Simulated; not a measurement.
**KMnF3, perovskite type: a single point and what it writes**

Aim: for KMnF3, perovskite type, a known structure type filled with other elements, at an estimated volume, find whether it is a metal or has a gap, how the charge is shared and how far the cell is from equilibrium. The atoms and the cell stay fixed.

Program: an electronic-structure code. Level of theory: DFT, LDA, with U_eff = 6.08 eV on Mn d, collinear spin, plane waves, PAW. These are calculated values, not measurements.

**Experimental background.**

Diffraction gives a cubic cell edge of 4.190 Å at 298 K, as compiled in a reference work [3]. Two other compilations list 4.190 Å [2] and 4.182 Å [1]. These compiled figures set the scale of the lattice but are not a fine test. Thermal and zero-point expansion make the room-temperature edge slightly larger than that of a static cubic crystal.

Mn K-edge EXAFS on hydrothermally or solvothermally synthesised powder finds six fluorine neighbours around Mn, at 2.07 Å. The fitted Mn–K and Mn–Mn distances are 3.57 and 4.12 Å, and the source judges all three to agree well with the cubic perovskite structure [6]. In that structure, however, the Mn–Mn distance equals the cell edge, and the fitted value is 0.07 Å below the 298 K diffraction result. The Mn–K distance is short in a similar proportion. The two outer-shell distances are therefore doubtful as measures of the lattice, and the diffraction edge is the better reference.

For the optical response, a compiled experimental dielectric constant ε∞ is 2.10 [2]. It describes the electronic part only, without the lattice contribution.

Magnetic experiments quoted from earlier work show antiferromagnetic order [6]. Compiled Néel temperatures are 88 K [4] and 88.3 K [5]. The cubic phase is stable only above roughly 190 K, so this order belongs to a distorted, lower-symmetry phase. The cubic crystal at room temperature is paramagnetic, and a calculation with ordered spins in the cubic cell matches neither situation exactly.

Sources

[1] a printed reference work, on lattice constants of perovskite-type compounds
[2] a printed reference work, on chemical bond parameters of complex oxide and fluoride crystals
[3] a printed reference work, on lattice parameters of perovskite-type crystals
[4] a printed reference work, on magnetic transition temperatures and moments of materials
[5] a printed reference work, on magnetic properties of ferrites and antiferromagnets
[6] "Tailored Near‐Infrared Photoemission in Fluoride Perovskites through Activator Aggregation and Super‐Exchange between Divalent Manganese Ions" (2015, doi:10.1002/advs.201500089)

The runs below aren't set against these values.

## 1. The structure

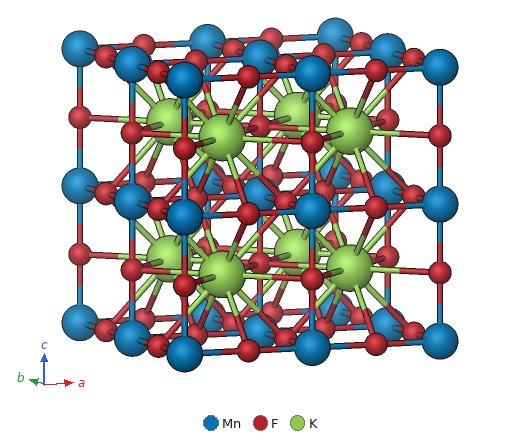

The cell, seen slightly off an axis (manganese blue, fluorine red, potassium green). 2×2×2 cells are drawn.

The structure is cubic, space group Pm-3m (No. 221). The conventional cell has a = 4.341 Å, b = 4.341 Å, c = 4.341 Å, α = 90.00°, β = 90.00°, γ = 90.00°. Mn (site symmetry m-3m) is surrounded by 6 F at 2.17 Å. F (site symmetry 4/mmm) has 2 Mn at 2.17 Å and 4 K at 3.07 Å as nearest neighbours. Around K (site symmetry m-3m) lie 12 F at 3.07 Å.

As a file:

```cif
data_structure
_symmetry_space_group_name_H-M 'P 1'
_symmetry_Int_Tables_number 1
_cell_length_a 4.3409
_cell_length_b 4.3409
_cell_length_c 4.3409
_cell_angle_alpha 90.000
_cell_angle_beta 90.000
_cell_angle_gamma 90.000
_cell_volume 81.80
loop_
_atom_site_label
_atom_site_type_symbol
_atom_site_fract_x
_atom_site_fract_y
_atom_site_fract_z
_atom_site_occupancy
Mn1 Mn 0.00000 0.00000 0.00000 1
F1 F 0.50000 0.00000 0.00000 1
F2 F 0.00000 0.50000 0.00000 1
F3 F 0.00000 0.00000 0.50000 1
K1 K 0.50000 0.50000 0.50000 1
```

It is a restart: the density comes from an earlier run on this cell. In it: Mn1 up. It was the only state met in 5 starts.

## 2. The calculation

input.yaml reads:

```yaml
crystal:
  lattice:
    - [4.3408742, 0.0, 0.0]
    - [0.0, 4.3408742, 0.0]
    - [0.0, 0.0, 4.3408742]
  atoms:
    - { symbol: Mn, position: [0.0, 0.0, 0.0], spin: 5.0 }
    - { symbol: F, position: [0.5, 0.0, 0.0] }
    - { symbol: F, position: [0.0, 0.5, 0.0] }
    - { symbol: F, position: [0.0, 0.0, 0.5] }
    - { symbol: K, position: [0.5, 0.5, 0.5] }
kpoints:
  mp_grid: { grid: [4, 4, 4], shift: [0.5, 0.5, 0.5] }
  band_path:
    path:
      - [0.0, 0.0, 0.0]
      - [0.0, 0.5, 0.0]
      - [0.5, 0.5, 0.0]
      - [0.0, 0.0, 0.0]
      - [0.5, 0.5, 0.5]
      - [0.0, 0.5, 0.0]
    npoints: 10
magnetization:
  spin_polarized: true
scf:
  occupations: { method: gaussian, width: 0.0122 }
  lower_state_search: "off"
  max_iter: 200
hamiltonian:
  pseudopotentials: { kind: paw }
  xc: lda
  hubbard:
    projectors: all-electron-ortho-atomic
    sites: [{ species: Mn, l: d, u_eff: 6.08 }]
basis:
  ecutwfc: 420
  fft_grid_basis: typed
output:
  forces: true
  stress: true
  eigenvalues: true
  bader: true
  populations: true
  elf: true
  write_potential: true
  volumetric_format: npy
  dos:
    e_range: [-12, 8]
    de: 0.05
    projected: { site_lists: { F: [F], K: [K], Mn: [Mn] } }
checkpoint:
  read: saved_state
```

The program printed:

```text
Warning: RAYON_NUM_THREADS=1 ignored (pool sized by the plan → 1); use --threads N
Mn: projections on atomic orbitals take those of the free atom [Ne] 3s2 3p6 3d5 4s2, of charge +0.00 (hamiltonian.pseudopotentials.projection_atoms); the dataset's partial waves leave at most 9.0e-7 of an orbital's norm unspanned inside its sphere
F: projections on atomic orbitals take those of the free atom [He] 2s2 2p5, of charge +0.00 (hamiltonian.pseudopotentials.projection_atoms); the dataset's partial waves leave at most 1.6e-8 of an orbital's norm unspanned inside its sphere
K: projections on atomic orbitals take those of the free atom [Ne] 3s2 3p6 4s1, of charge +0.00 (hamiltonian.pseudopotentials.projection_atoms); the dataset's partial waves leave at most 2.3e-7 of an orbital's norm unspanned inside its sphere
Engine: dft, x86_64-unknown-linux-gnu
Pseudopotentials: kind: paw
Pseudopotential: Mn, paw, valence charge 15, recommended cutoff 420 eV (normal), Mn.paw
Pseudopotential: F, paw, valence charge 7, recommended cutoff 420 eV (normal), F.paw
Pseudopotential: K, paw, valence charge 9, recommended cutoff 420 eV (normal), K.paw
Functional definition: SPW92
  exchange = slater_x
  correlation = pw_c
Crystal: 5 atoms, lattice volume = 81.796 Å³
Basis set: ecut = 420 eV, 1575 PW (Γ)
Bands: 30, of which v1, the nominal top of the filled ones, is band 23 counted from 1 (22 counted from 0)
Symmetry: 48 space group operations
Space group: Pm-3m (ITA 221), of the structure as read, at distance tolerance 4.3e-5 Å
Magnetic group: BNS 221.92 (UNI 1594), of the structure as read, at distance tolerance 4.3e-5 Å
k-points: 4 of 64
Non-local potential: Mn, projectors of the file, l = 0: 3, l = 1: 2, l = 2: 3, l = 3: 1
Non-local potential: F, projectors of the file, l = 0: 2, l = 1: 2, l = 2: 1
Non-local potential: K, projectors of the file, l = 0: 3, l = 1: 2, l = 2: 2
PAW form: soft (Blöchl's): semilocal exchange-correlation on the pseudo side does not see the compensation charge
PAW frozen core: Mn, regenerated for the run's functional, and the local potential with it (the file was generated under x = pbe(κ = 0.804, μ = 0.2195149727645171), c = pbe(β = 0.06672455060314922))
PAW frozen core: F, regenerated for the run's functional, and the local potential with it (the file was generated under x = pbe(κ = 0.804, μ = 0.2195149727645171), c = pbe(β = 0.06672455060314922))
PAW frozen core: K, regenerated for the run's functional, and the local potential with it (the file was generated under x = pbe(κ = 0.804, μ = 0.2195149727645171), c = pbe(β = 0.06672455060314922))
PAW one-centre angular grid: Mn, 590 points (default); XC on 64 Gauss nodes
PAW one-centre angular grid: F, 110 points (default); XC on 64 Gauss nodes
PAW one-centre angular grid: K, 110 points (default); XC on 64 Gauss nodes
Initial density: read from a saved state, or passed on in memory by an earlier SCF of this step, an earlier step, the calling program or the single point that the run made first
Starting moments: Σ|m| = 5 μB on 1 of 5 sites; this step starts from the density that it was given
Initial wavefunctions: pseudopotential atomic-orbital guess
Functional: x = slater, c = lda
iter 1 solved again at ethr=8.96e-6 eV; its pass at ethr=3.10e-3 eV (dr2=4.03e-3 eV) is discarded
SCF iter   1: F=—  HF=-7721.468417 eV  |F-HF|=—  |Δ(HF+E_count)|=         —  Δρ=4.42e-3 (↑4.42e-3 ↓4.37e-3)  dr2=3.83e-3  dr2_m=6.08e-5  M=5.000 μB ∫|m|=5.001 μB  β_m=0.30  ethr=8.96e-6  ⟨swp⟩=2.2  Hψ=1432  notcnv=0
preconditioner: auto → Resta (q_TF=auto, 2.470 Å⁻¹)  ε∞=3.6  [insulator: Δε(μ)=4.020 eV  Ē_g=15.206 eV  σ=0.012 eV  W_gap=1.00  n_scr=18 (ndim 8)  ℏωp=24.3 eV  f_vac=0.092  D(μ)=0.00/eV (n_scr^D=0)  ε∞_Penn≈3.6]
spin=Collinear: Resta preconditioning applied to the charge; magnetization (m = ρ↑ − ρ↓) channel mixes plain (no charge-response kernel on spin).
SCF iter   2: F=—  HF=-7721.477494 eV  |F-HF|=—  |Δ(HF+E_count)|=   9.08e-3  Δρ=3.12e-3 (↑3.12e-3 ↓3.08e-3)  dr2=1.88e-3  dr2_m=2.96e-5  M=5.000 μB ∫|m|=5.001 μB  β_m=0.30  ethr=8.51e-6  ⟨swp⟩=2.0  Hψ=295  notcnv=0
SCF iter   3: F=—  HF=-7721.486560 eV  |F-HF|=—  |Δ(HF+E_count)|=   9.07e-3  Δρ=3.43e-4 (↑2.81e-4 ↓3.43e-4)  dr2=2.07e-5  dr2_m=4.26e-5  M=5.000 μB ∫|m|=5.000 μB  β_m=1.00  ethr=4.18e-6  ⟨swp⟩=2.0  Hψ=300  notcnv=0
SCF iter   4: F=—  HF=-7721.486660 eV  |F-HF|=—  |Δ(HF+E_count)|=   1.01e-4  Δρ=5.23e-5 (↑4.94e-5 ↓5.23e-5)  dr2=2.50e-6  dr2_m=3.45e-7  M=5.000 μB ∫|m|=5.000 μB  β_m=1.00  ethr=4.60e-8  ⟨swp⟩=2.0  Hψ=377  notcnv=0
SCF iter   5: F=—  HF=-7721.486661 eV  |F-HF|=—  |Δ(HF+E_count)|=   8.70e-7  Δρ=3.16e-5 (↑3.16e-5 ↓3.16e-5)  dr2=1.33e-6  dr2_m=1.02e-8  M=5.000 μB ∫|m|=5.000 μB  β_m=0.30  ethr=5.56e-9  ⟨swp⟩=1.0  Hψ=240  notcnv=0
Mixer restart at iter 5: flushing history
spin-set hold released at iteration 5 (site moments contracting): the magnetisation degrees of freedom join the quasi-Newton model from the next iteration; the mixer history was flushed
SCF iter   6: F=—  HF=-7721.486661 eV  |F-HF|=—  |Δ(HF+E_count)|=   2.24e-7  Δρ=2.32e-5 (↑2.32e-5 ↓2.28e-5)  dr2=8.03e-7  dr2_m=7.16e-9  M=5.000 μB ∫|m|=5.000 μB  β_m=0.65  ethr=2.97e-9  ⟨swp⟩=1.0  Hψ=240  notcnv=0
SCF iter   7: F=-7721.486662 eV  HF=-7721.486662 eV  |F-HF|=2.68e-10  |Δ(HF+E_count)|=   3.85e-7  Δρ=3.59e-6 (↑3.53e-6 ↓3.59e-6)  dr2=2.48e-8  dr2_m=4.28e-10  M=5.000 μB ∫|m|=5.000 μB  ethr=2.22e-10  ⟨swp⟩=5.0  Hψ=1346  notcnv=0
SCF 1 converged in 7 iterations: F = -7721.486662 eV  dr2 = 2.48e-8
NSCF: frozen V_eff on 51 k-points
SCF converged after 7 iterations
Magnetization: 5.0000 μB (25.0000 up, 20.0000 down)
Absolute magnetization: 5.0003 μB (∫|ρ↑−ρ↓|, with the PAW one-centre terms)
Spin contamination: 0.0038 ħ² per cell (⟨S²⟩ above its minimum at these occupations)
Per-site moments (μB) at R_I (Å): [(4.300854249504354, 0.89530530375), (0.03736806392988438, 0.89530530375), (0.037368063929883774, 0.89530530375), (0.03736806392988518, 0.89530530375), (0.0004963162505255046, 1.2661529030278136)]
Free energy (F): -7721.486662 eV
Harris-Foulkes:  -7721.486662 eV  (|F-HF|=2.68e-10)
Internal energy: -7721.486662 eV  (E = F + TS)
E sigma→0 (E₀):  -7721.486662 eV
Fermi energy:    5.119920 eV
--- Per-component energies (eV) ---
  E_band       = -596.611234
  E_kinetic    = 1161.819345
  E_local      = -5133.967881  (includes V_loc(G=0)·N_el)
  E_nonlocal   = 501.705891
  E_hartree    = 2016.947986
  E_xc         = -474.125251
  E_vxc        = -604.272944  (∫ρ·V_xc dr)
  E_hubbard    = 0.529094  (on-site DFT+U / exact-exchange correction)
  E_vhub       = -14.634185  (the Hubbard potential's part of the band-sum identity)
  E_paw        = -2554.937217  (= ΣΔE_a)
  E_vpaw       = -541.164196  (= ΣTr[D̂ρ^β])
  E_aug_tail   = 0.006013  (compensation charges beyond the density's cutoff)
  E_ewald      = -3240.445849
  E_core_change = 0.981208  (= ΣΔE_core)
  E_smearing   = -0.000000  (= −TS)
  E_closure    = -0.000000  (closes the sum)
  Σ components = -7721.486662   (vs F -7721.486662, Δ=0.00e0)
--- Forces (eV/Å), atoms counted from 1 ---
  atom   1  Mn    -0.00000000     0.00000000    -0.00000000
  atom   2  F      0.00000000    -0.00000000    -0.00000000
  atom   3  F      0.00000000     0.00000000     0.00000000
  atom   4  F      0.00000000     0.00000000     0.00000000
  atom   5  K      0.00000000     0.00000000     0.00000000
  max |Σ_I F_I| component: 4.60e-29 eV/Å
--- Stress (GPa, compression-positive) ---
       -8.002055       0.000000      -0.000000
        0.000000      -8.002055       0.000000
       -0.000000       0.000000      -8.002055
  P = ⅓ Tr σ = -8.0021 GPa (-80.021 kbar)
--- Band table (eV; the first three rows and the last of 8) ---
  k-point 0 ↑: bands = ["-75.7034", "-44.8044", "-44.8044", "-44.8043", "-24.3545", "-17.7818", "-17.5485", "-17.5485", "-8.0279", "-8.0279", "-8.0112", "-1.1857", "-1.1857", "-0.9759", "-0.6723", "-0.6723", "-0.5258", "0.5129", "0.5129", "0.9254", "0.9967", "1.0321", "1.0321", "1.4281", "1.4281", "7.1302", "11.1361", "11.1361", "12.1847", "12.9892"]
  k-point 1 ↑: bands = ["-75.7035", "-44.8053", "-44.8043", "-44.8043", "-24.3501", "-17.7235", "-17.5445", "-17.5225", "-8.0464", "-8.0233", "-8.0068", "-2.2502", "-1.1676", "-1.1431", "-1.0323", "-0.8878", "-0.5757", "0.5377", "0.6054", "0.9260", "0.9672", "1.2848", "1.3959", "1.4722", "2.2885", "8.5953", "10.5813", "11.6756", "12.5531", "12.7815"]
  k-point 2 ↑: bands = ["-75.7035", "-44.8052", "-44.8052", "-44.8043", "-24.3471", "-17.6495", "-17.5244", "-17.5219", "-8.0671", "-8.0584", "-8.0057", "-2.3323", "-2.1263", "-1.5247", "-1.1333", "-1.0836", "-0.8070", "0.7464", "0.7917", "1.2758", "1.3198", "1.3841", "1.4101", "1.6673", "3.1096", "9.5845", "11.1703", "11.4423", "12.2476", "12.9246"]
  k-point 3 ↓: bands = ["-70.7551", "-39.9876", "-39.9876", "-39.9876", "-24.3412", "-17.4717", "-17.4064", "-17.4064", "-8.0797", "-8.0797", "-8.0632", "-1.4932", "0.0325", "0.0325", "0.1048", "0.2204", "0.2204", "1.3191", "1.3191", "1.3752", "9.9642", "10.0248", "10.0248", "10.5340", "10.7992", "10.7992", "11.3825", "11.3825", "12.7203", "13.2887"]
Occupation matrices written to <dir>
--- Löwdin populations: 5 sites ---
  site symbol       q [e]    m [muB]
     0     Mn     13.5408     4.8356
     1      F      7.6940     0.0463
     2      F      7.6940     0.0463
     3      F      7.6940     0.0463
     4      K      8.1905     0.0028
  spilling = 0.004149 (of n_electrons = 45.000000)
--- Bader charges: 5 sites ---
  site symbol  charge [e]  shift [e]    m [muB]
     0     Mn      1.6082     0.0001     4.7240
     1      F     -0.8330     0.0000     0.0912
     2      F     -0.8330     0.0000     0.0912
     3      F     -0.8330     0.0000     0.0912
     4      K      0.8909     0.0000     0.0024
  estimated error of the sums over rays = 3.8e-4 e
```

It took 24 s on 1 thread of an x86-64 CPU, shared host; peak memory 0.48 GiB.

## 3. Forces on the atoms, stress on the cell

All forces vanish by the symmetry of the sites.

Principal stresses (compression positive): -8.00, -8.00, -8.00 GPa; their mean, the pressure, is -8.00 GPa.

## 4. The band path (bands.tsv)

Levels near the valence-band top on the path at the path's corners (eV):

```csv
point,band 24 up,band 25 up,band 26 up,band 27 up,band 19 down,band 20 down,band 21 down,band 22 down
Γ,-2.42,-2.42,2.99,7.41,-2.33,-2.33,3.55,6.02
X,-1.94,-1.40,5.69,6.19,-2.42,-2.42,5.76,6.10
M,-1.98,0.00,6.91,8.03,-2.70,-2.02,6.30,6.39
Γ,-2.42,-2.42,2.99,7.41,-2.33,-2.33,3.55,6.02
R,0.00,0.00,7.05,7.05,-2.01,-2.01,6.68,6.68
X,-1.94,-1.40,5.69,6.19,-2.42,-2.42,5.76,6.10
```

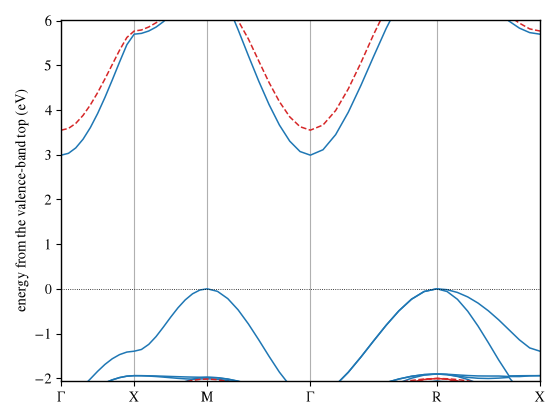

Bands along the path (those far from the Fermi level are not drawn); spin up solid blue, spin down dashed red.

## 5. Total and projected density of states

Counts of states in windows (eV from the Fermi level; tetrahedra), total and projected:

```csv
from,to,total,up,down,F p,K s,Mn s,Mn d
-8.0,-7.0,1.21,1.21,0.00,0.57,0.00,0.04,0.60
-7.0,-6.0,4.13,3.54,0.60,2.05,0.01,0.12,1.90
-6.0,-5.0,3.94,1.25,2.70,3.05,0.02,0.05,0.76
-5.0,-4.0,7.34,2.87,4.48,6.75,0.07,0.01,0.41
-4.0,-3.0,5.36,4.13,1.23,4.25,0.01,0.01,1.03
-3.0,-2.0,0.82,0.82,0.00,0.46,0.00,0.01,0.33
-2.0,-1.0,0.19,0.19,0.00,0.11,0.00,0.00,0.08
-1.0,0.0,0.00,0.00,0.00,0.00,0.00,0.00,0.00
0.0,1.0,0.00,0.00,0.00,0.00,0.00,0.00,0.00
1.0,2.0,0.00,0.00,0.00,0.00,0.00,0.00,0.00
2.0,3.0,0.19,0.13,0.06,0.01,0.09,0.06,0.00
3.0,4.0,0.70,0.39,0.32,0.06,0.26,0.25,0.04
4.0,5.0,4.15,0.48,3.66,0.15,0.25,0.39,3.13
5.0,6.0,2.83,0.86,1.96,0.15,0.50,0.22,1.33
6.0,7.0,3.14,1.14,2.00,0.10,0.19,0.18,0.23
```

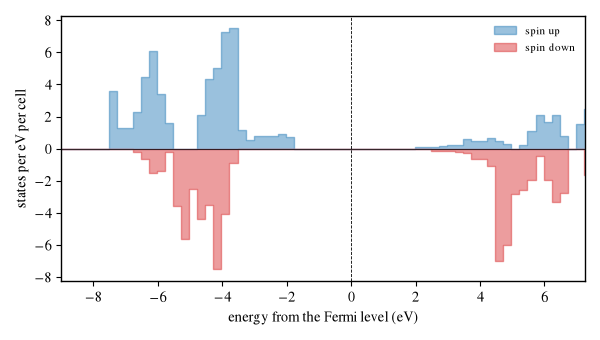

Density of states by spin, in bins of 0.25 eV.

## 6. Who holds the electrons, and the spin

By element, from the tables in the log (a charge is positive for electrons lost): Löwdin charges also hold the electrons that the projection spills.

```csv
element,atoms,Bader charge (e),Bader volume (Å³),Löwdin charge (e),"Bader moment, size (μB)"
Mn,1,+1.61,10.7,+1.46,4.72
F,3,-0.83,16.7,-0.69,0.09
K,1,+0.89,20.9,+0.81,0.00
```

The Löwdin projection spills 0.4 % of the electrons and depends on the orbitals chosen; where it disagrees with Bader's partition, neither is an observable.

Eigenvalues of the corrected shells' occupation matrices:

```csv
atom,shell,spin,eigenvalues
Mn1,d,up,1.00 1.00 1.00 1.00 1.00
Mn1,d,down,0.02 0.02 0.02 0.06 0.06
```

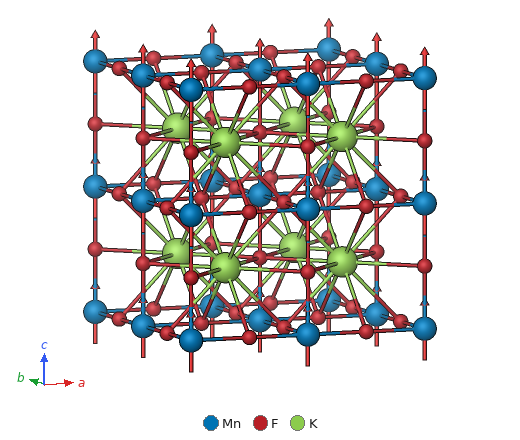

Site moments over 0.3 μB, as arrows (short ones can be hidden in their spheres; values hang on how the density is shared out, so they can differ from the log's spheres): up red, down blue; without spin-orbit coupling their axis is free, so they are drawn up the page.

## 7. Real-space fields

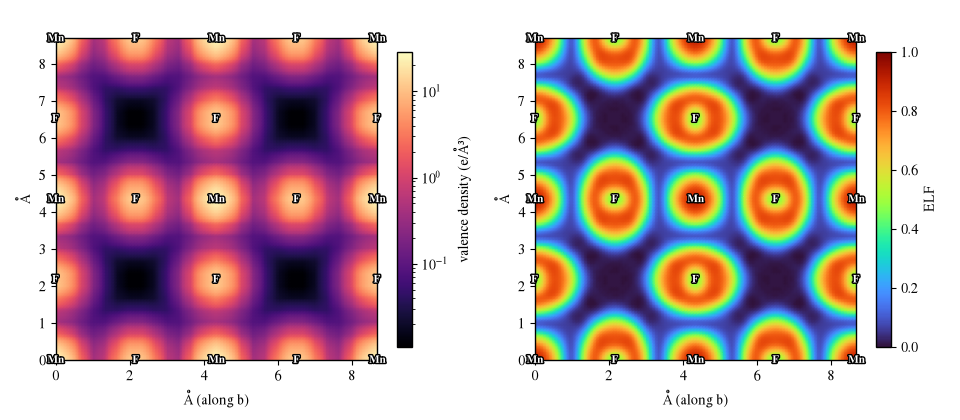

Valence density (left, log scale) and ELF (right) in the plane spanned by b and c at height 0.000 along a (axes of the input's cell); atoms within 0.2 Å are lettered, 2×2 cells. Inside the augmentation spheres the fields are the smooth ones.

Along short contacts, where the density is least:

```csv
contact,length (Å),minimum at (fraction),density (e/Å³),ELF
Mn1–F2,2.170,0.50,0.349,0.10
K5–F2,3.070,0.50,0.049,0.02
```

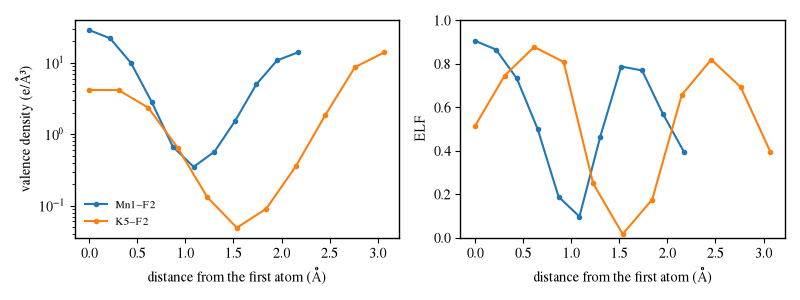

Smooth valence density and ELF along the contacts, at tenths of each length.

## 8. Summary of results

| quantity | value |
| --- | --- |
| largest force | 0.000 eV/Å |
| pressure | -8.0 GPa |
| gap (mesh and path) | 2.99 eV, indirect or between the spins |
| least direct gap | 5.41 eV |
| gap on the mesh, spin up / down | 4.02 / 6.29 eV |
| Bader charges | Mn +1.61, F -0.83, K +0.89 e |
| net moment | 5.00 μB per cell |
| largest moment | 4.72 μB on Mn (Bader basin) |

**Reading.** The levels show a gap of 2.99 eV, with the least direct gap at 5.41 eV. At the density minimum between K and F (3.07 Å) the ELF is 0.02 and the density 0.05 e/Å³, a closed-shell (ionic or weak) contact. The one magnetic atom, Mn, carries 4.72 μB, and a cell this small cannot hold opposed moments. The pressure of -8.0 GPa says the cell is too large.

Limits of this run: the mesh misses a band edge that the path finds.
